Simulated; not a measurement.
# HgTe: the cost of one run

Method: DFT PBEsol, scalar-relativistic, plane waves, PAW.

## Step 1: The starting structure

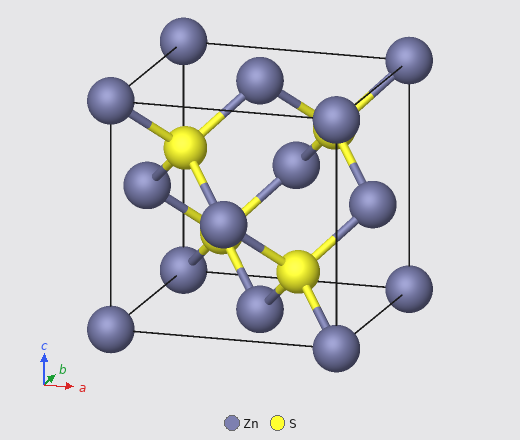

The starting structure, seen slightly off an axis (zinc blue, sulfur yellow). Atoms on the faces are drawn again on the opposite ones. The cell drawn here is the conventional one.

As a file:

```xyz
2
Lattice="0.0000 2.6780 2.6780 2.6780 0.0000 2.6780 2.6780 2.6780 0.0000" Properties=species:S:1:pos:R:3 pbc="T T T"
Zn    0.0000    0.0000    0.0000
S     1.3390    1.3390    1.3390
```

It goes back to an entry of the Materials Project.

This cell was relaxed beforehand with the same method: volume 19.21 Å³/atom, gap on the mesh 2.09 eV.

## Step 2: S → Te, Zn → Hg: the starting cell

The start of HgTe: fractional positions of relaxed ZnS, cell scaled by 1.122, a guess from tabulated radii.

## Step 3: A first look at the start (HgTe)

Input file input.yaml:

```yaml
crystal:
  lattice:
    - [0.0, 3.0057586519, 3.0057586519]
    - [3.0057586519, 0.0, 3.0057586519]
    - [3.0057586519, 3.0057586519, 0.0]
  atoms:
    - { symbol: Hg, position: [0.0, 0.0, 0.0] }
    - { symbol: Te, position: [0.25, 0.25, 0.25] }
basis:
  ecutwfc: 420
kpoints:
  mp_grid: { grid: [6, 6, 6] }
hamiltonian:
  xc: pbesol
scf:
  occupations: { method: gaussian, width: 0.1 }
output:
  forces: true
  stress: true
  eigenvalues: true
```

**Question.** How long does this run take on 1 thread of an Arm CPU, shared host, and how much memory does it need?

About 3.1 s, with a peak of 0.31 GiB.
